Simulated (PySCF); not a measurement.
# NO2 (nitrogen dioxide): UCCSD(T)/STO-6G

What is the vertical ionisation energy of NO2 (nitrogen dioxide) at UCCSD(T)/STO-6G? Input form: a Python script.

Program for the calculation: PySCF 2.14.0.

17 further runs of the same task are left out: 7 that didn't finish, 10 set aside as unsound or not needed.

**Experimental background.**

Nitrogen dioxide is a bent molecule. In the gas phase, a compiled structure gives an N–O bond length of 1.188 ± 0.005 Å and an O–N–O angle of 134.10 ± 0.25° [4].

Its compiled enthalpy of formation from the elements, for the ideal gas at 0 K, is 8.59 ± 0.2 kcal/mol [1]. At 298 K, reference works give 34.23 ± 0.5 kJ/mol [2] and 7.93 kcal/mol [3]. The second of these is about 33 kJ/mol, so the two differ by roughly 1 kJ/mol, more than the uncertainty attached to the first. The molar heat capacity of the gas at constant volume is listed as 6.9 cal/(mol K) at room temperature [8].

The first adiabatic ionisation energy is 9.586 ± 0.002 eV [6] and the electron affinity 2.273 eV [7], both compiled values. The gas-phase proton affinity is tabulated as 591.0 kJ/mol [5]. For the oxygen 1s level, a compilation of gas-phase photoelectron data gives a binding energy of 541.3 eV [11].

The permanent electric dipole moment is listed as 0.316 × 10⁻¹⁸ esu cm, and the mean polarisability volume as 30.2 × 10⁻²⁵ cm³ [9].

In the near infrared, the ν₁+3ν₃ combination band of the main isotopologue, ¹⁶O¹⁴N¹⁶O, is centred at 5984.7 cm⁻¹, a value quoted from earlier work [10]. The same band of ¹⁸O¹⁴N¹⁸O was first observed at 5854 cm⁻¹, with a Fourier-transform spectrometer coupled to an optical cavity that lengthens the absorption path [10]. That measurement was made at room temperature on a gas mixture at a total pressure of 8.2 mbar, prepared by oxygen exchange between NO₂ and H₂¹⁸O [10]. Replacing both oxygen atoms thus lowers the band centre by about 131 cm⁻¹. Because of anharmonicity, both centres lie below the corresponding sums of harmonic wavenumbers.

Sources

[1] a printed reference work, on enthalpies of formation of small gas molecules
[2] a printed reference work, on thermodynamic properties of minerals and nitrogen compounds
[3] a printed reference work, on thermochemical properties of nickel, niobium and nitrogen compounds
[4] a printed reference work, on bond lengths and angles of inorganic molecules
[5] a printed reference work, on gas-phase proton affinities and ionisation energies
[6] a printed reference work, on ionisation energies of gas-phase atoms and small molecules
[7] a printed reference work, on electron affinities and ionization of atoms and molecules
[8] a printed reference work, on kinetic theory and specific heats of gases
[9] a printed reference work, on physical properties of adsorbate gases and vapors
[10] "Experimental observation of the ν1+3ν3 combination bands of 16O14N18O and 18O14N18O in the near infrared spectral region" (2024, doi:10.1016/j.heliyon.2024.e24853)
[11] a printed reference work, on core-level binding energies from photoelectron spectroscopy

The runs below aren't set against these values.

### 1 Starting point

NO2: 3 atoms, total charge 0, spin state doublet. SMILES: `[O]N=O`. The shape is that of a PBE0-D4/def2-TZVP optimisation.

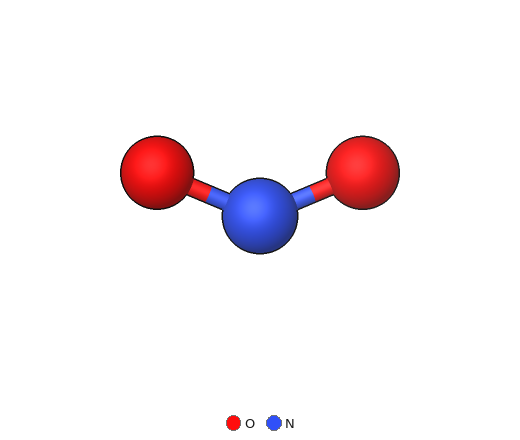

The structure, seen from a chosen angle (oxygen red, nitrogen blue).

### 2 A single-point energy at UCCSD(T)/STO-6G

Contents of calc.py:

```python
# nitrogen dioxide
from pyscf import gto, cc

mol = gto.M(
    atom=[
    ('O', (0.209760, -1.082190, 0.000620)),
    ('N', (-0.265470, -0.009110, -0.145890)),
    ('O', (0.055690, 1.091300, 0.145270)),
],
    basis='sto-6g',
    spin=1,
    max_memory=1860,
    verbose=4,
)

mf = mol.UHF()
mf.conv_tol = 1e-10
mf.kernel()
if not mf.converged:
    mf = mf.newton().run(mf.mo_coeff, mf.mo_occ)

mycc = cc.CCSD(mf, frozen=3)
mycc.kernel()
e_t = mycc.ccsd_t()
e_final = mycc.e_tot + e_t
print('E(%s) = %.9f' % ('CCSD(T)', e_final))
```

On the command line:

```sh
$ OMP_NUM_THREADS=1 python calc.py
```

Standard output:

```text
PySCF version 2.14.0

[INPUT] num. atoms = 3
[INPUT] num. electrons = 23
[INPUT] charge = 0
[INPUT] spin (= nelec alpha-beta = 2S) = 1
[INPUT] symmetry False subgroup None
[INPUT] Mole.unit = angstrom
[INPUT] Symbol           X                Y                Z      unit          X                Y                Z       unit  Magmom
[INPUT]  1 O      0.209760000000  -1.082190000000   0.000620000000 AA    0.396388951889  -2.045042714743   0.001171630197 Bohr   0.0
[INPUT]  2 N     -0.265470000000  -0.009110000000  -0.145890000000 AA   -0.501665594288  -0.017215404995  -0.275692144313 Bohr   0.0
[INPUT]  3 O      0.055690000000   1.091300000000   0.145270000000 AA    0.105238847877   2.062258119738   0.274520514116 Bohr   0.0

nuclear repulsion = 65.6205622004729
number of shells = 9
number of NR pGTOs = 90
number of NR cGTOs = 15
basis = sto-6g
ecp = {}

******** <class 'pyscf.scf.uhf.UHF'> ********
method = UHF
initial guess = minao
damping factor = 0
level_shift factor = 0
DIIS = <class 'pyscf.scf.diis.CDIIS'>
diis_start_cycle = 1
diis_space = 8
diis_damp = 0
SCF conv_tol = 1e-10
SCF conv_tol_grad = None
SCF max_cycles = 50
direct_scf = True
direct_scf_tol = 1e-13
number electrons alpha = 12  beta = 11
Set gradient conv threshold to 1e-05
init E= -204.045776336648
[... the frontier-level lines of each cycle are left out ...]

cycle= 1 E= -203.063174032792  delta_E= 0.983  |g|= 0.507  |ddm|= 2.12
cycle= 2 E= -203.17104983683  delta_E= -0.108  |g|= 0.264  |ddm|= 0.831
cycle= 3 E= -203.20776674629  delta_E= -0.0367  |g|= 0.0205  |ddm|= 0.271
cycle= 4 E= -203.208334436293  delta_E= -0.000568  |g|= 0.00545  |ddm|= 0.0642
cycle= 5 E= -203.208376663898  delta_E= -4.22e-05  |g|= 0.00197  |ddm|= 0.0147
cycle= 6 E= -203.208383047376  delta_E= -6.38e-06  |g|= 0.000449  |ddm|= 0.00665
cycle= 7 E= -203.208383426283  delta_E= -3.79e-07  |g|= 0.000166  |ddm|= 0.00136
cycle= 8 E= -203.208383512437  delta_E= -8.62e-08  |g|= 9.73e-05  |ddm|= 0.000593
cycle= 9 E= -203.208383534665  delta_E= -2.22e-08  |g|= 5.12e-05  |ddm|= 0.000284
cycle= 10 E= -203.208383543223  delta_E= -8.56e-09  |g|= 2.03e-05  |ddm|= 0.000219
cycle= 11 E= -203.208383544648  delta_E= -1.43e-09  |g|= 7.4e-06  |ddm|= 9.21e-05
cycle= 12 E= -203.208383544801  delta_E= -1.53e-10  |g|= 2.91e-06  |ddm|= 2.93e-05
cycle= 13 E= -203.208383544816  delta_E= -1.48e-11  |g|= 1.4e-06  |ddm|= 7.35e-06
Extra cycle  E= -203.208383544819  delta_E= -3.18e-12  |g|= 8.84e-07  |ddm|= 2.71e-06
converged SCF energy = -203.208383544819  <S^2> = 0.7614076  2S+1 = 2.0113753

******** <class 'pyscf.cc.uccsd.UCCSD'> ********
CC2 = 0
CCSD nocc = (np.int64(9), np.int64(8)), nmo = (12, 12)
frozen orbitals 3
max_cycle = 50
direct = 0
conv_tol = 1e-07
conv_tol_normt = 1e-06
diis_space = 6
diis_start_cycle = 0
diis_start_energy_diff = 1e+09
Init t2, MP2 energy = -0.198050253828017
Init E_corr(UCCSD) = -0.198050253828944
cycle = 1  E_corr(UCCSD) = -0.183203016117538  dE = 0.0148472377  norm(t1,t2) = 0.117726
cycle = 2  E_corr(UCCSD) = -0.197570498613486  dE = -0.0143674825  norm(t1,t2) = 0.0378427
cycle = 3  E_corr(UCCSD) = -0.195749302488739  dE = 0.00182119612  norm(t1,t2) = 0.0199083
cycle = 4  E_corr(UCCSD) = -0.197806831700079  dE = -0.00205752921  norm(t1,t2) = 0.00877261
cycle = 5  E_corr(UCCSD) = -0.197792083420622  dE = 1.47482795e-05  norm(t1,t2) = 0.00191571
cycle = 6  E_corr(UCCSD) = -0.197777328624201  dE = 1.47547964e-05  norm(t1,t2) = 0.000674858
cycle = 7  E_corr(UCCSD) = -0.19779118178752  dE = -1.38531633e-05  norm(t1,t2) = 0.000256592
cycle = 8  E_corr(UCCSD) = -0.197790883641568  dE = 2.98145952e-07  norm(t1,t2) = 8.67717e-05
cycle = 9  E_corr(UCCSD) = -0.197790665527697  dE = 2.1811387e-07  norm(t1,t2) = 4.18538e-05
cycle = 10  E_corr(UCCSD) = -0.197790648657145  dE = 1.68705519e-08  norm(t1,t2) = 1.34844e-05
cycle = 11  E_corr(UCCSD) = -0.197790837268378  dE = -1.88611232e-07  norm(t1,t2) = 6.05678e-06
cycle = 12  E_corr(UCCSD) = -0.197790737995435  dE = 9.92729424e-08  norm(t1,t2) = 2.17836e-06
cycle = 13  E_corr(UCCSD) = -0.197790769133726  dE = -3.1138291e-08  norm(t1,t2) = 9.84162e-07
UCCSD converged
E(UCCSD) = -203.4061743139529  E_corr = -0.1977907691337261
UCCSD(T) correction = -0.0183243143309638
E(CCSD(T)) = -203.424498628
```

Run time: 0.99 s. Hardware: 1 thread of Arm Neoverse V1, shared host; peak memory 0.12 GiB.

### 3 The singlet cation

Contents of input.py:

```python
from pyscf import gto, cc

mol = gto.Mole()
mol.atom = [
    ('O', (0.209760, -1.082190, 0.000620)),
    ('N', (-0.265470, -0.009110, -0.145890)),
    ('O', (0.055690, 1.091300, 0.145270)),
]
mol.basis = 'sto-6g'
mol.charge = 1
mol.verbose = 4
mol.max_memory = 1860
mol.build()

calc0 = mol.RHF()
calc0.conv_tol = 1e-10
calc0.kernel()
if not calc0.converged:
    calc0 = calc0.newton().run(calc0.mo_coeff, calc0.mo_occ)

mycc = cc.CCSD(calc0, frozen=3)
mycc.kernel()
e_t = mycc.ccsd_t()
energy = mycc.e_tot + e_t
print('E = %.10f Eh' % energy)
```

On the command line:

```sh
$ OMP_NUM_THREADS=1 python input.py
```

Standard output:

```text
PySCF version 2.14.0

[INPUT] num. atoms = 3
[INPUT] num. electrons = 22
[INPUT] charge = 1
[INPUT] spin (= nelec alpha-beta = 2S) = 0
[INPUT] symmetry False subgroup None
[INPUT] Mole.unit = angstrom
[INPUT] Symbol           X                Y                Z      unit          X                Y                Z       unit  Magmom
[INPUT]  1 O      0.209760000000  -1.082190000000   0.000620000000 AA    0.396388951889  -2.045042714743   0.001171630197 Bohr   0.0
[INPUT]  2 N     -0.265470000000  -0.009110000000  -0.145890000000 AA   -0.501665594288  -0.017215404995  -0.275692144313 Bohr   0.0
[INPUT]  3 O      0.055690000000   1.091300000000   0.145270000000 AA    0.105238847877   2.062258119738   0.274520514116 Bohr   0.0

nuclear repulsion = 65.6205622004729
number of shells = 9
number of NR pGTOs = 90
number of NR cGTOs = 15
basis = sto-6g
ecp = {}

******** <class 'pyscf.scf.hf.RHF'> ********
method = RHF
initial guess = minao
damping factor = 0
level_shift factor = 0
DIIS = <class 'pyscf.scf.diis.CDIIS'>
diis_start_cycle = 1
diis_space = 8
diis_damp = 0
SCF conv_tol = 1e-10
SCF conv_tol_grad = None
SCF max_cycles = 50
direct_scf = True
direct_scf_tol = 1e-13
Set gradient conv threshold to 1e-05
Initial guess from minao.
init E= -204.045776336648
  HOMO = -0.360370693236734  LUMO = -0.0782203294444264  gap/eV = 7.67770
cycle= 1 E= -202.610670059606  delta_E= 1.44  |g|= 0.946  |ddm|=  2.9
  HOMO = -0.784284821654887  LUMO = -0.397607979589622  gap/eV = 10.52201
cycle= 2 E= -202.724023046929  delta_E= -0.113  |g|= 0.689  |ddm|= 1.64
  HOMO = -0.8534964375009  LUMO = -0.362105414814129  gap/eV = 13.37143
cycle= 3 E= -202.845907036426  delta_E= -0.122  |g|= 0.0255  |ddm|= 0.664
  HOMO = -0.853321052590904  LUMO = -0.349527957555913  gap/eV = 13.70891
cycle= 4 E= -202.846299656047  delta_E= -0.000393  |g|= 0.00628  |ddm|= 0.0645
  HOMO = -0.852680905983646  LUMO = -0.350906765881347  gap/eV = 13.65397
cycle= 5 E= -202.846327095227  delta_E= -2.74e-05  |g|= 0.00205  |ddm|= 0.0146
  HOMO = -0.85262405287992  LUMO = -0.350767400297668  gap/eV = 13.65622
cycle= 6 E= -202.846331166882  delta_E= -4.07e-06  |g|= 0.00049  |ddm|= 0.00626
  HOMO = -0.85249995219383  LUMO = -0.350787004462343  gap/eV = 13.65230
cycle= 7 E= -202.846331428111  delta_E= -2.61e-07  |g|= 0.000334  |ddm|= 0.00163
  HOMO = -0.852477468139394  LUMO = -0.350790700406721  gap/eV = 13.65159
cycle= 8 E= -202.846331467227  delta_E= -3.91e-08  |g|= 5.2e-05  |ddm|= 0.000447
  HOMO = -0.852463763540239  LUMO = -0.350792386670142  gap/eV = 13.65117
cycle= 9 E= -202.846331469545  delta_E= -2.32e-09  |g|= 1.06e-05  |ddm|= 0.000142
  HOMO = -0.852461902885362  LUMO = -0.350792667245971  gap/eV = 13.65112
cycle= 10 E= -202.846331469643  delta_E= -9.83e-11  |g|= 2.92e-06  |ddm|= 3.45e-05
  HOMO = -0.852462148065284  LUMO = -0.350792504613713  gap/eV = 13.65113
Extra cycle  E= -202.846331469646  delta_E= -2.96e-12  |g|= 1.23e-06  |ddm|= 4.95e-06
converged SCF energy = -202.846331469646

******** <class 'pyscf.cc.ccsd.CCSD'> ********
CC2 = 0
CCSD nocc = 8, nmo = 12
frozen orbitals 3
max_cycle = 50
direct = 0
conv_tol = 1e-07
conv_tol_normt = 1e-05
diis_space = 6
diis_start_cycle = 0
diis_start_energy_diff = 1e+09
Init t2, MP2 energy = -203.159992736527  E_corr(MP2) -0.313661266880811
Init E_corr(CCSD) = -0.313661266881558
cycle = 1  E_corr(CCSD) = -0.238393832877093  dE = 0.075267434  norm(t1,t2) = 0.136959
cycle = 2  E_corr(CCSD) = -0.28794170272428  dE = -0.0495478698  norm(t1,t2) = 0.0797037
cycle = 3  E_corr(CCSD) = -0.272957298542602  dE = 0.0149844042  norm(t1,t2) = 0.0389035
cycle = 4  E_corr(CCSD) = -0.276029349274828  dE = -0.00307205073  norm(t1,t2) = 0.01012
cycle = 5  E_corr(CCSD) = -0.27675476225138  dE = -0.000725412977  norm(t1,t2) = 0.00314241
cycle = 6  E_corr(CCSD) = -0.276651244107088  dE = 0.000103518144  norm(t1,t2) = 0.0010859
cycle = 7  E_corr(CCSD) = -0.276589754824353  dE = 6.14892827e-05  norm(t1,t2) = 0.000341715
cycle = 8  E_corr(CCSD) = -0.276629327756454  dE = -3.95729321e-05  norm(t1,t2) = 0.000107051
cycle = 9  E_corr(CCSD) = -0.276617632309168  dE = 1.16954473e-05  norm(t1,t2) = 5.43022e-05
cycle = 10  E_corr(CCSD) = -0.27661837727448  dE = -7.44965312e-07  norm(t1,t2) = 1.46208e-05
cycle = 11  E_corr(CCSD) = -0.276618560657274  dE = -1.83382794e-07  norm(t1,t2) = 5.50056e-06
cycle = 12  E_corr(CCSD) = -0.276618195359027  dE = 3.65298247e-07  norm(t1,t2) = 2.20301e-06
cycle = 13  E_corr(CCSD) = -0.27661833455144  dE = -1.39192413e-07  norm(t1,t2) = 8.30718e-07
cycle = 14  E_corr(CCSD) = -0.276618260408636  dE = 7.41428047e-08  norm(t1,t2) = 4.47524e-07
CCSD converged
E(CCSD) = -203.122949730055  E_corr = -0.2766182604086356
CCSD(T) correction = -0.0343678626558523
E = -203.1573175927 Eh
```

It took 0.97 s on 1 thread of Arm Neoverse V1, shared host; peak memory 0.12 GiB.

### 4 Summary of results

Level: UCCSD(T)/STO-6G, 3 core orbitals frozen.

```
                                                               quantity          value
                                              doublet NO2: total energy  -203.42450 Eh
                      doublet NO2: dipole moment (Hartree–Fock density)         0.25 D
doublet NO2: HOMO energy (Hartree–Fock orbitals) (highest over α and β)       -9.89 eV
 doublet NO2: LUMO energy (Hartree–Fock orbitals) (lowest over α and β)        4.88 eV
               doublet NO2: correlation energy (3 core orbitals frozen)     -216.1 mEh
                                            doublet NO2: (T) correction     -18.32 mEh
                         doublet NO2: ⟨S²⟩ of the reference determinant          0.761
                                             doublet NO2: T1 diagnostic          0.023
                                           singlet cation: total energy  -203.15732 Eh
                    singlet cation: HOMO energy (Hartree–Fock orbitals)      -23.20 eV
                    singlet cation: LUMO energy (Hartree–Fock orbitals)       -9.55 eV
                  singlet cation: HOMO–LUMO gap (Hartree–Fock orbitals)       13.65 eV
            singlet cation: correlation energy (3 core orbitals frozen)     -311.0 mEh
                                         singlet cation: (T) correction     -34.37 mEh
                                          singlet cation: T1 diagnostic          0.026
                     vertical ionisation energy (to the singlet cation)       7.270 eV
```

In words: The vertical ionisation energy comes to 7.27 eV (168 kcal/mol). Only the singlet of the ionised species was computed; a triplet could lie lower. In a minimal basis such a difference can be off by several eV, whatever the method. Mulliken charges (doublet NO2) of the mean-field density run from -0.12 on O1 to +0.23 on N2; they depend strongly on the basis. The triples (doublet NO2) make up 8.5 % of the correlation energy. The T1 diagnostic (singlet cation) of 0.026 is above the customary mark for such species, so a single reference may not serve.
